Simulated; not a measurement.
**Ge, Ge65 defect cell: relaxing cell and atoms, single point and relaxing the atoms**

Aim: for Ge, Ge65 defect cell, 5 runs in a chain (relaxing cell and atoms, single point and relaxing the atoms).

Program: an electronic-structure code. Level of theory: DFT LDA, scalar-relativistic, plane waves, PAW. These are calculated values, not measurements.

1 further run of the same task is left out (it didn't finish).

**Measured values to compare with.**

The values are for bulk germanium in the cubic diamond structure (Fd-3m); all but the Raman line are taken from reference works and serve as general guides rather than fine tests. The room-temperature lattice constant is 0.5658 nm [5] and the density at 298 K is 5.3234 g/cm³ [6]; the two agree to within 0.1%. At room temperature the linear thermal expansion coefficient is 5.8 × 10⁻⁶ /K and the specific heat is 0.31 J/(g K) [7]. The room-temperature elastic constants are C11 = 1.289, C12 = 0.483 and C44 = 0.671, in units of 10¹² dyn/cm² [3]. Coherent inelastic neutron scattering at room temperature puts the zone-centre optical phonon at 9.02 ± 0.02 THz [1]. Micro-Raman scattering with 488 nm excitation gives 301 cm⁻¹ for the same mode in a bulk reference sample [8], which agrees within the neutron uncertainty. At X the neutron frequencies are 2.38 ± 0.02 THz (TA), 7.14 ± 0.02 THz (the degenerate LA/LO mode) and 8.17 ± 0.03 THz (TO) [1]. At L they are 1.87 ± 0.02 THz (TA), 6.63 ± 0.04 THz (LA), 7.27 ± 0.02 THz (the optical mode of L1 symmetry) and 8.55 ± 0.03 THz (TO) [1].

The fundamental gap is indirect, from Γ8 to L6, and magnetotransmission at 1.5 K gives 0.744 ± 0.001 eV [4]. The 1S indirect exciton, measured at 2.1 and 5.1 K, lies at 0.74046 ± 0.00003 eV [4], lower by the exciton binding energy of roughly 4 meV, so it is not itself the band gap. The direct gap at Γ, from magnetoabsorption, is 0.898 ± 0.001 eV at 1.5 K and 0.805 ± 0.001 eV at 293 K [4], a fall of 0.093 eV on warming. Electroreflectance at 10 K gives a valence-band spin-orbit splitting of 0.297 eV [4]. A static calculation without spin-orbit coupling misses the rise of the valence-band top by a third of this splitting, about 0.1 eV, as well as the zero-point lowering of the gaps, and both omissions make its gaps larger. The pressure coefficients are 5 × 10⁻⁶ eV cm²/kgf for the indirect gap and 12 × 10⁻⁶ eV cm²/kgf for the direct gap [9], or about 0.05 and 0.12 eV/GPa. The static dielectric constant at room temperature is 16.0 [7].

Cyclotron and magnetophonon resonance over 30–100 K give electron masses at the L minimum of 0.0807 ± 0.0008 m0 (transverse) and 1.57 ± 0.03 m0 (longitudinal) [2]. At 30 K the electron mass at Γ is 0.0380 ± 0.0005 m0 from piezomagnetoreflectance, and the split-off hole mass is 0.095 ± 0.007 m0 from piezomagnetoabsorption [2]. Cyclotron resonance at 4 K, with the field along [100], [110] and [111] in turn, gives heavy-hole masses of 0.284 ± 0.001, 0.352 ± 0.004 and 0.376 ± 0.001 m0, and light-hole masses of 0.0438 ± 0.0003, 0.0430 ± 0.0003 and 0.0426 ± 0.0002 m0 [2]. These hole masses describe orbits around the field direction, not the band curvature along it.

Sources

[1] a printed reference work, on heat capacities and phonon frequencies of group IV semiconductors
[2] a printed reference work, on effective masses and transport in group IV semiconductors
[3] a printed reference work, on silicon and semiconductor properties for mechanical sensors
[4] a printed reference work, on band gaps and excitons of Group IV semiconductors
[5] a printed reference work, on introduction to compound semiconductors and their properties
[6] a printed reference work, on unit conversions and silicon and germanium properties
[7] a printed reference work, on semiconductor property tables for germanium, silicon, gallium arsenide
[8] "Defect-free high Sn-content GeSn on insulator grown by rapid melting growth" (2016, doi:10.1038/srep38386)
[9] a printed reference work, on pressure dependence of semiconductor energy gaps

The values used for the comparison:

“Highly heterogeneous epitaxy of flexoelectric BaTiO3-δ membrane on Ge”, 2022, pmc:9151678 quotes, for a bulk crystal of Ge: lattice constant a 5.658 Å.

The runs below are set against these values where they give the same quantity.

## (1) The structure to begin with

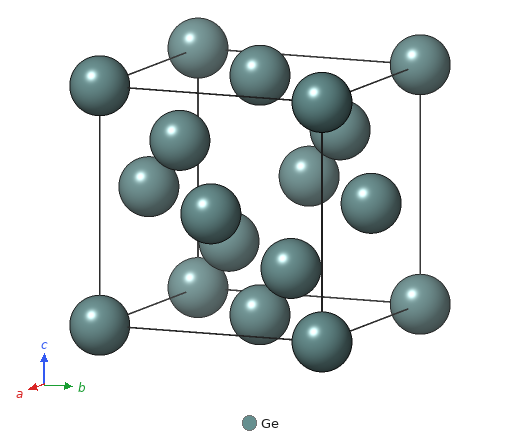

The starting structure, seen slightly off an axis (germanium teal). Atoms on the faces are drawn again on the opposite ones. The cell drawn here is the conventional one.

Coordinates:

```cif
data_structure
_symmetry_space_group_name_H-M 'Fd-3m:1'
_symmetry_Int_Tables_number 227
_cell_length_a 5.6600
_cell_length_b 5.6600
_cell_length_c 5.6600
_cell_angle_alpha 90.000
_cell_angle_beta 90.000
_cell_angle_gamma 90.000
_cell_volume 181.32
loop_
_atom_site_label
_atom_site_type_symbol
_atom_site_symmetry_multiplicity
_atom_site_Wyckoff_symbol
_atom_site_fract_x
_atom_site_fract_y
_atom_site_fract_z
_atom_site_occupancy
Ge1 Ge 8 b 0.00000 0.00000 0.50000 1
```

## (2) Relaxing cell and atoms: Ge, no spin

input.yaml reads:

```yaml
crystal:
  lattice:
    - [0.0, 2.83, 2.83]
    - [2.83, 0.0, 2.83]
    - [2.83, 2.83, 0.0]
  atoms:
    - { symbol: Ge, position: [0.0, 0.0, 0.0] }
    - { symbol: Ge, position: [0.25, 0.25, 0.25] }
scf:
  occupations: { method: gaussian, width: 0.01 }
output:
  forces: true
  stress: true
  eigenvalues: true
  write_density: true
  write_potential: true
  elf: true
  volumetric_format: npy
hamiltonian:
  xc: lda
kpoints:
  mp_grid: { grid: [10, 10, 10] }
relax:
  f_tol: 0.005
  cell: { stress_tol: 0.02 }
```

Command:

```bash
> dft run input.yaml --threads 4 --pin off --max-ram 14336MiB --backend cpu --events-out ev --progress --plain --runs-dir out
```

Output:

```text
Warning: RAYON_NUM_THREADS=4 ignored (pool sized by the plan → 4); use --threads N
Engine: dft, x86_64-unknown-linux-gnu
Pseudopotentials: kind: paw
Pseudopotential: Ge, paw, valence charge 14, recommended cutoff 420 eV (normal), Ge.paw
Functional definition: SPW92
  exchange = slater_x
  correlation = pw_c
Crystal: 2 atoms, lattice volume = 45.330 Å³
Basis set: ecut = 420 eV, 893 PW (Γ)
Bands: 18, of which v1, the nominal top of the filled ones, is band 14 counted from 1 (13 counted from 0)
Symmetry: 48 space group operations
Space group: Fd-3m (ITA 227), of the structure as read, at distance tolerance 3.6e-5 Å
k-points: 47 of 1000
Non-local potential: Ge, projectors of the file, l = 0: 2, l = 1: 2, l = 2: 3, l = 3: 1
PAW form: soft (Blöchl's): semilocal exchange-correlation on the pseudo side does not see the compensation charge
PAW frozen core: Ge, regenerated for the run's functional, and the local potential with it (the file was generated under x = pbe(κ = 0.804, μ = 0.2195149727645171), c = pbe(β = 0.06672455060314922))
PAW one-centre angular grid: Ge, 590 points (default); XC on 64 Gauss nodes
Initial density: superposition of atomic densities (neutral atoms: chi_scale 0, normalization atom), corrected by the library's trained network
Initial wavefunctions: pseudopotential atomic-orbital guess
Functional: x = slater, c = lda
SCF iter   1: F=—  HF=-8431.434417 eV  |F-HF|=—  |Δ(HF+E_count)|=         —  Δρ=4.97e-3  dr2=4.57e-3  ethr=1.77e-3  ⟨swp⟩=6.0  Hψ=3921  notcnv=0
preconditioner: auto → none  [insulator: Δε(μ)=0.039 eV  Ē_g=23.456 eV  σ=0.010 eV  W_gap=0.67  n_scr=14 (ndim 8)  ℏωp=29.2 eV  f_vac=0.080  D(μ)=0.31/eV (n_scr^D=0)  ε∞_Penn≈2.5]
SCF iter   2: F=—  HF=-8431.432828 eV  |F-HF|=—  |Δ(HF+E_count)|=   1.59e-3  Δρ=2.51e-3  dr2=1.03e-3  ethr=1.63e-5  ⟨swp⟩=2.0  Hψ=1496  notcnv=0
SCF iter   3: F=—  HF=-8431.432758 eV  |F-HF|=—  |Δ(HF+E_count)|=   7.03e-5  Δρ=4.74e-4  dr2=5.06e-5  ethr=3.66e-6  ⟨swp⟩=2.0  Hψ=1676  notcnv=0
SCF iter   4: F=—  HF=-8431.432680 eV  |F-HF|=—  |Δ(HF+E_count)|=   7.78e-5  Δρ=1.16e-4  dr2=5.12e-6  ethr=1.81e-7  ⟨swp⟩=2.0  Hψ=1430  notcnv=0
SCF iter   5: F=—  HF=-8431.432676 eV  |F-HF|=—  |Δ(HF+E_count)|=   3.75e-6  Δρ=1.98e-5  dr2=9.92e-8  ethr=1.83e-8  ⟨swp⟩=2.0  Hψ=1445  notcnv=0
SCF iter   6: F=-8431.432676 eV  HF=-8431.432676 eV  |F-HF|=1.82e-10  |Δ(HF+E_count)|=   1.21e-7  Δρ=1.15e-6  dr2=2.87e-10  ethr=3.54e-10  ⟨swp⟩=7.1  Hψ=5013  notcnv=0
SCF 1 converged in 6 iterations: F = -8431.432676 eV  dr2 = 2.87e-10
relax step   1: F+E_penalty+E_count = -8431.43267585 eV  Δ(F+E_penalty+E_count) = +0.000e0 eV  max|allowed force component| = 1.272e-17 eV/Å  Δτ_max = 0.0000 Å  P = -1.395 GPa  Ω = 45.330 Å³  (6 SCF iters, dr2 threshold 1.00e-7 eV, accepted)
Crystal: 2 atoms, lattice volume = 44.584 Å³
Initial density: handed on by an earlier stage of this run
Initial wavefunctions: those handed on with the density
iter 1 solved again at ethr=1.28e-6 eV; its pass at ethr=3.10e-3 eV (dr2=3.59e-4 eV) is discarded
SCF iter   1: F=—  HF=-8431.436781 eV  |F-HF|=—  |Δ(HF+E_count)|=         —  Δρ=7.88e-4  dr2=3.58e-4  ethr=1.28e-6  ⟨swp⟩=2.0  Hψ=4795  notcnv=0
preconditioner: auto → none  [insulator: Δε(μ)=0.095 eV  Ē_g=23.541 eV  σ=0.010 eV  W_gap=0.67  n_scr=14 (ndim 8)  ℏωp=29.4 eV  f_vac=0.047  D(μ)=0.31/eV (n_scr^D=0)  ε∞_Penn≈2.6]
SCF iter   2: F=—  HF=-8431.436698 eV  |F-HF|=—  |Δ(HF+E_count)|=   8.31e-5  Δρ=3.39e-4  dr2=5.38e-5  ethr=1.28e-6  ⟨swp⟩=1.3  Hψ=868  notcnv=0
SCF iter   3: F=—  HF=-8431.436690 eV  |F-HF|=—  |Δ(HF+E_count)|=   7.89e-6  Δρ=7.37e-5  dr2=7.11e-7  ethr=1.92e-7  ⟨swp⟩=2.0  Hψ=1035  notcnv=0
SCF iter   4: F=-8431.436690 eV  HF=-8431.436690 eV  |F-HF|=4.00e-8  |Δ(HF+E_count)|=   2.98e-7  Δρ=2.09e-5  dr2=1.05e-7  ethr=7.14e-10  ⟨swp⟩=8.8  Hψ=5924  notcnv=0
SCF 2 converged in 4 iterations: F = -8431.436690 eV  dr2 = 1.05e-7
  Residual-converged pass: ⟨swp⟩=1.1  Hψ=1037  notcnv=0  max |occ|·‖R‖ = 7.1e-9 eV (tolerance 1.0e-8 eV)  dr2=1.05e-7  dr2_onsite=1.09e-7  max |Δocc| = 1.3e-9
relax step   2: F+E_penalty+E_count = -8431.43669007 eV  Δ(F+E_penalty+E_count) = -4.014e-3 eV  max|allowed force component| = 3.238e-17 eV/Å  Δτ_max = 0.0000 Å  P = -0.259 GPa  Ω = 44.584 Å³  energy of the carried Pulay correction = +1.213e-4 eV  (4 SCF iters, dr2 threshold 2.00e-7 eV, accepted)
Crystal: 2 atoms, lattice volume = 44.418 Å³
iter 1 solved again at ethr=7.89e-8 eV; its pass at ethr=3.10e-3 eV (dr2=2.21e-5 eV) is discarded
SCF iter   1: F=—  HF=-8431.436851 eV  |F-HF|=—  |Δ(HF+E_count)|=         —  Δρ=1.86e-4  dr2=1.86e-5  ethr=7.89e-8  ⟨swp⟩=2.0  Hψ=4644  notcnv=0
preconditioner: auto → none  [insulator: Δε(μ)=0.104 eV  Ē_g=23.554 eV  σ=0.010 eV  W_gap=0.67  n_scr=14 (ndim 8)  ℏωp=29.5 eV  f_vac=0.050  D(μ)=0.31/eV (n_scr^D=0)  ε∞_Penn≈2.6]
SCF iter   2: F=—  HF=-8431.436848 eV  |F-HF|=—  |Δ(HF+E_count)|=   3.50e-6  Δρ=8.35e-5  dr2=3.02e-6  ethr=6.63e-8  ⟨swp⟩=1.1  Hψ=850  notcnv=0
SCF iter   3: F=-8431.436848 eV  HF=-8431.436848 eV  |F-HF|=1.66e-8  |Δ(HF+E_count)|=   1.61e-7  Δρ=1.53e-5  dr2=3.11e-8  ethr=5.97e-10  ⟨swp⟩=6.1  Hψ=4987  notcnv=0
SCF 3 converged in 3 iterations: F = -8431.436848 eV  dr2 = 3.11e-8
relax step   3: F+E_penalty+E_count = -8431.43684757 eV  Δ(F+E_penalty+E_count) = -1.575e-4 eV  max|allowed force component| = 5.551e-17 eV/Å  Δτ_max = 0.0000 Å  P = +0.009 GPa  Ω = 44.418 Å³  energy of the carried Pulay correction = +1.486e-4 eV  (3 SCF iters, dr2 threshold 1.67e-7 eV, accepted)
Initial wavefunctions: pseudopotential atomic-orbital guess (no wavefunctions were taken with the density)
iter 1 solved again at ethr=2.90e-7 eV; its pass at ethr=3.10e-3 eV (dr2=8.12e-5 eV) is discarded
SCF iter   1: F=—  HF=-8431.436700 eV  |F-HF|=—  |Δ(HF+E_count)|=         —  Δρ=1.67e-5  dr2=3.03e-8  ethr=2.90e-7  ⟨swp⟩=3.0  Hψ=5997  notcnv=0
eigensolver tolerance schedule: the retry pair's looser diagonalisation over-reported the residual by 2681.97 of it (diagonalisation noise at 0.34 of the residual, at the tolerance the schedule requests for it); recorded, not acted on — ethr = c·dr2/N_el stays at c = 1.0e-1
preconditioner: auto → none  [insulator: Δε(μ)=0.104 eV  Ē_g=23.554 eV  σ=0.010 eV  W_gap=0.67  n_scr=14 (ndim 8)  ℏωp=29.5 eV  f_vac=0.053  D(μ)=0.31/eV (n_scr^D=0)  ε∞_Penn≈2.6]
SCF iter   2: F=—  HF=-8431.436700 eV  |F-HF|=—  |Δ(HF+E_count)|=   6.60e-7  Δρ=9.33e-6  dr2=2.20e-8  ethr=1.08e-10  ⟨swp⟩=2.0  Hψ=1505  notcnv=0
SCF iter   3: F=—  HF=-8431.436700 eV  |F-HF|=—  |Δ(HF+E_count)|=   3.60e-9  Δρ=2.99e-6  dr2=1.54e-9  ethr=7.87e-11  ⟨swp⟩=3.0  Hψ=1565  notcnv=0
SCF iter   4: F=—  HF=-8431.436700 eV  |F-HF|=—  |Δ(HF+E_count)|=  2.06e-10  Δρ=4.16e-7  dr2=4.18e-11  ethr=5.49e-12  ⟨swp⟩=2.0  Hψ=1316  notcnv=0
SCF iter   5: F=-8431.436700 eV  HF=-8431.436700 eV  |F-HF|=1.82e-12  |Δ(HF+E_count)|=  3.64e-12  Δρ=3.90e-8  dr2=3.77e-13  ethr=1.00e-12  ⟨swp⟩=4.0  Hψ=3754  notcnv=0
SCF 4 converged in 5 iterations: F = -8431.436700 eV  dr2 = 3.77e-13
relax step   4: F+E_penalty+E_count = -8431.43669961 eV  Δ(F+E_penalty+E_count) = +1.480e-4 eV  max|allowed force component| = 3.238e-17 eV/Å  Δτ_max = 0.0000 Å  P = +0.011 GPa  Ω = 44.418 Å³  stress off target by 1.07e-2 GPa  SCF on the basis re-selected at this cell (its energy is not comparable with the rows above)  (5 SCF iters)
basis re-selected at this cell: Δ(F+E_penalty+E_count) = +1.480e-4 eV, ΔP = +0.001 GPa vs the last step (what re-selecting the basis moved, of the pressure what is left beyond the Pulay correction that the steps carried, after the strain that the cell walked since its last selection, with what the two solves' SCF thresholds leave and, on support functions, any second-order correction that the steps lacked; it is no measure of the basis error at this ecutwfc). This SCF's stress stands 1.07e-2 GPa from its target on what of the cell is left free (relax.cell.stress_tol is 2.00e-2 GPa) and its largest allowed force component is 3.24e-17 eV/Å (relax.f_tol is 5.00e-3 eV/Å): within both
SCF converged after 5 iterations
Free energy (F): -8431.436700 eV
Harris-Foulkes:  -8431.436700 eV  (|F-HF|=1.82e-12)
Internal energy: -8431.436684 eV  (E = F + TS)
E sigma→0 (E₀):  -8431.436692 eV
Entropy (-TS):   -0.000016 eV (-0.008 meV/atom)
Fermi energy:    8.519767 eV
--- Per-component energies (eV) ---
  E_band       = -303.649170
  E_kinetic    = 224.589855
  E_local      = -4924.040842  (includes V_loc(G=0)·N_el)
  E_nonlocal   = 843.460610
  E_hartree    = 2158.752277
  E_xc         = -150.870280
  E_vxc        = -130.855476  (∫ρ·V_xc dr)
  E_paw        = -3882.780537  (= ΣΔE_a)
  E_vpaw       = -634.308427  (= ΣTr[D̂ρ^β])
  E_aug_tail   = 0.000603  (compensation charges beyond the density's cutoff)
  E_ewald      = -2704.365022
  E_core_change = 3.816652  (= ΣΔE_core)
  E_smearing   = -0.000016  (= −TS)
  E_closure    = -0.000000  (closes the sum)
  Σ components = -8431.436700   (vs F -8431.436700, Δ=0.00e0)
--- Forces (eV/Å), atoms counted from 1 ---
  atom   1  Ge     0.00000000     0.00000000    -0.00000000
  atom   2  Ge     0.00000000     0.00000000     0.00000000
  max |Σ_I F_I| component: 8.33e-17 eV/Å
--- Stress (GPa, compression-positive) ---
        0.010670      -0.000000      -0.000000
       -0.000000       0.010670      -0.000000
       -0.000000      -0.000000       0.010670
  P = ⅓ Tr σ = 0.0107 GPa (0.107 kbar)
--- Band table (eV; the first three rows and the last of 47) ---
  k-point 0: bands = ["-16.4346", "-16.4346", "-16.4346", "-16.3967", "-16.3967", "-16.1749", "-16.1749", "-16.1749", "-16.1605", "-16.1605", "-4.4482", "8.5014", "8.5167", "8.5167", "8.5167", "11.0523", "11.0523", "11.0523"]
  k-point 1: bands = ["-16.4407", "-16.4407", "-16.4329", "-16.3884", "-16.3884", "-16.1841", "-16.1841", "-16.1769", "-16.1525", "-16.1525", "-4.3241", "6.6118", "8.2799", "8.2799", "9.5053", "11.3670", "11.3670", "11.6393"]
  k-point 2: bands = ["-16.4501", "-16.4501", "-16.4284", "-16.3734", "-16.3734", "-16.1967", "-16.1967", "-16.1823", "-16.1429", "-16.1429", "-3.9585", "4.6439", "7.8289", "7.8289", "9.3085", "11.9373", "11.9373", "13.2345"]
  k-point 46: bands = ["-16.4835", "-16.4835", "-16.3413", "-16.3413", "-16.2819", "-16.2819", "-16.2469", "-16.2469", "-16.1055", "-16.1055", "-0.4046", "-0.4046", "4.5759", "4.5759", "11.8484", "11.8484", "14.2466", "14.2466"]
--- Relaxed structure (3 steps of the walk, 3 accepted, 1 SCFs on fresh bases) ---
  F+E_penalty+E_count = -8431.43669961 eV   max|allowed force component| = 3.238e-17 eV/Å   (the final SCF, on the basis selected at the relaxed cell)
  cell:  # Å, volume = 44.4181 Å³
    - [-1.2738430082238975e-33, 2.810886172220343, 2.810886172220343]
    - [2.810886172220343, -9.299053960034451e-34, 2.810886172220343]
    - [2.810886172220343, 2.810886172220343, -7.770442350165775e-34]
  atoms:
    - { symbol: Ge, position: [4.324268499986063e-35, -3.048254844252471e-35, 3.048254844252471e-35] }
    - { symbol: Ge, position: [0.25, 0.25, 0.25] }
```

Wall time 3.6 s (4 threads of Intel Xeon Platinum 8488C (Sapphire Rapids), shared host); peak memory 0.46 GiB.

The steps of the relaxation:

| step | E - E(step 1) (eV/cell) | largest force component (eV/Å) | pressure (GPa) | volume (Å³) |
| --- | --- | --- | --- | --- |
| 1 | 0.0000 | 0.0000 | -1.39 | 45.33 |
| 2 | -0.0040 | 0.0000 | -0.26 | 44.58 |
| 3 | -0.0042 | 0.0000 | 0.01 | 44.42 |
| 4 | -0.0040 | 0.0000 | 0.01 | 44.42 |

Step 1 is the start. Step 4 repeats the geometry before it on a plane-wave basis chosen anew for that cell, so its energy need not be comparable with the rows above.

Lengths and angles in the start's conventional setting:

|  | before | after | change |
| --- | --- | --- | --- |
| a (Å) | 5.660 | 5.622 | -0.7 % |
| b (Å) | 5.660 | 5.622 | -0.7 % |
| c (Å) | 5.660 | 5.622 | -0.7 % |
| volume (Å³/atom) | 22.67 | 22.21 | -2.0 % |
| shortest distance (Å) | 2.451 | 2.434 | -0.7 % |
| space group (0.01 Å) | Fd-3m | Fd-3m | same |

The run keeps the 48 symmetry operations of the start, so it could not have lowered the symmetry.

The maps below are laid out on this run's own conventional cell (a, b, c = 5.622, 5.622, 5.622 Å).

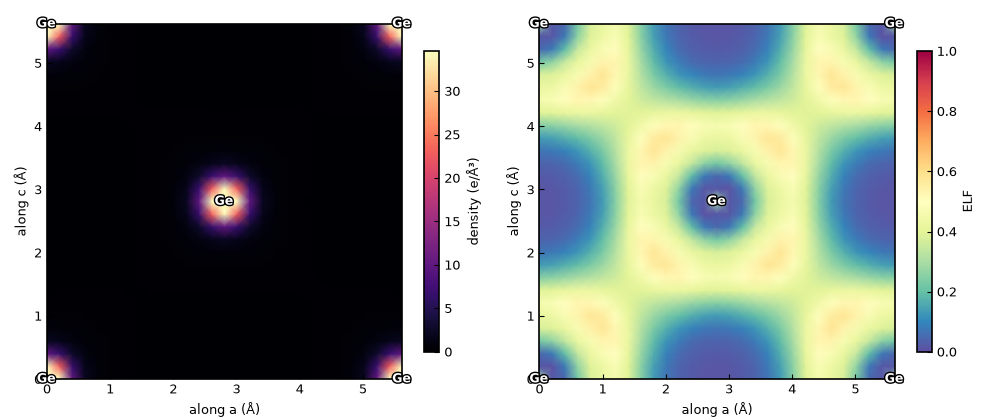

Density (left) and ELF (right) in a lattice plane of the grid's cell (edges 5.62 and 5.62 Å, at 0.000 of the third edge), which holds Ge. Only atoms in the plane are labelled; the density scale stops at 34.60 e/Å³. Both are smooth fields of the valence electrons: close to the nuclei they are not physical.

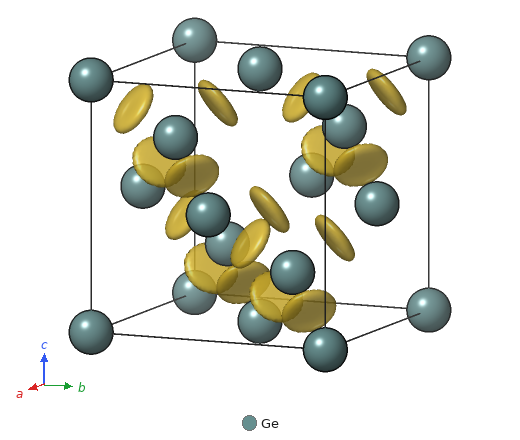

Surface of ELF = 0.67, drawn in one cell.

Maxima of ELF outside the ion cores: 0.73 on the Ge–Ge line, 1.2 Å from Ge.

[end of part 1 of 3]
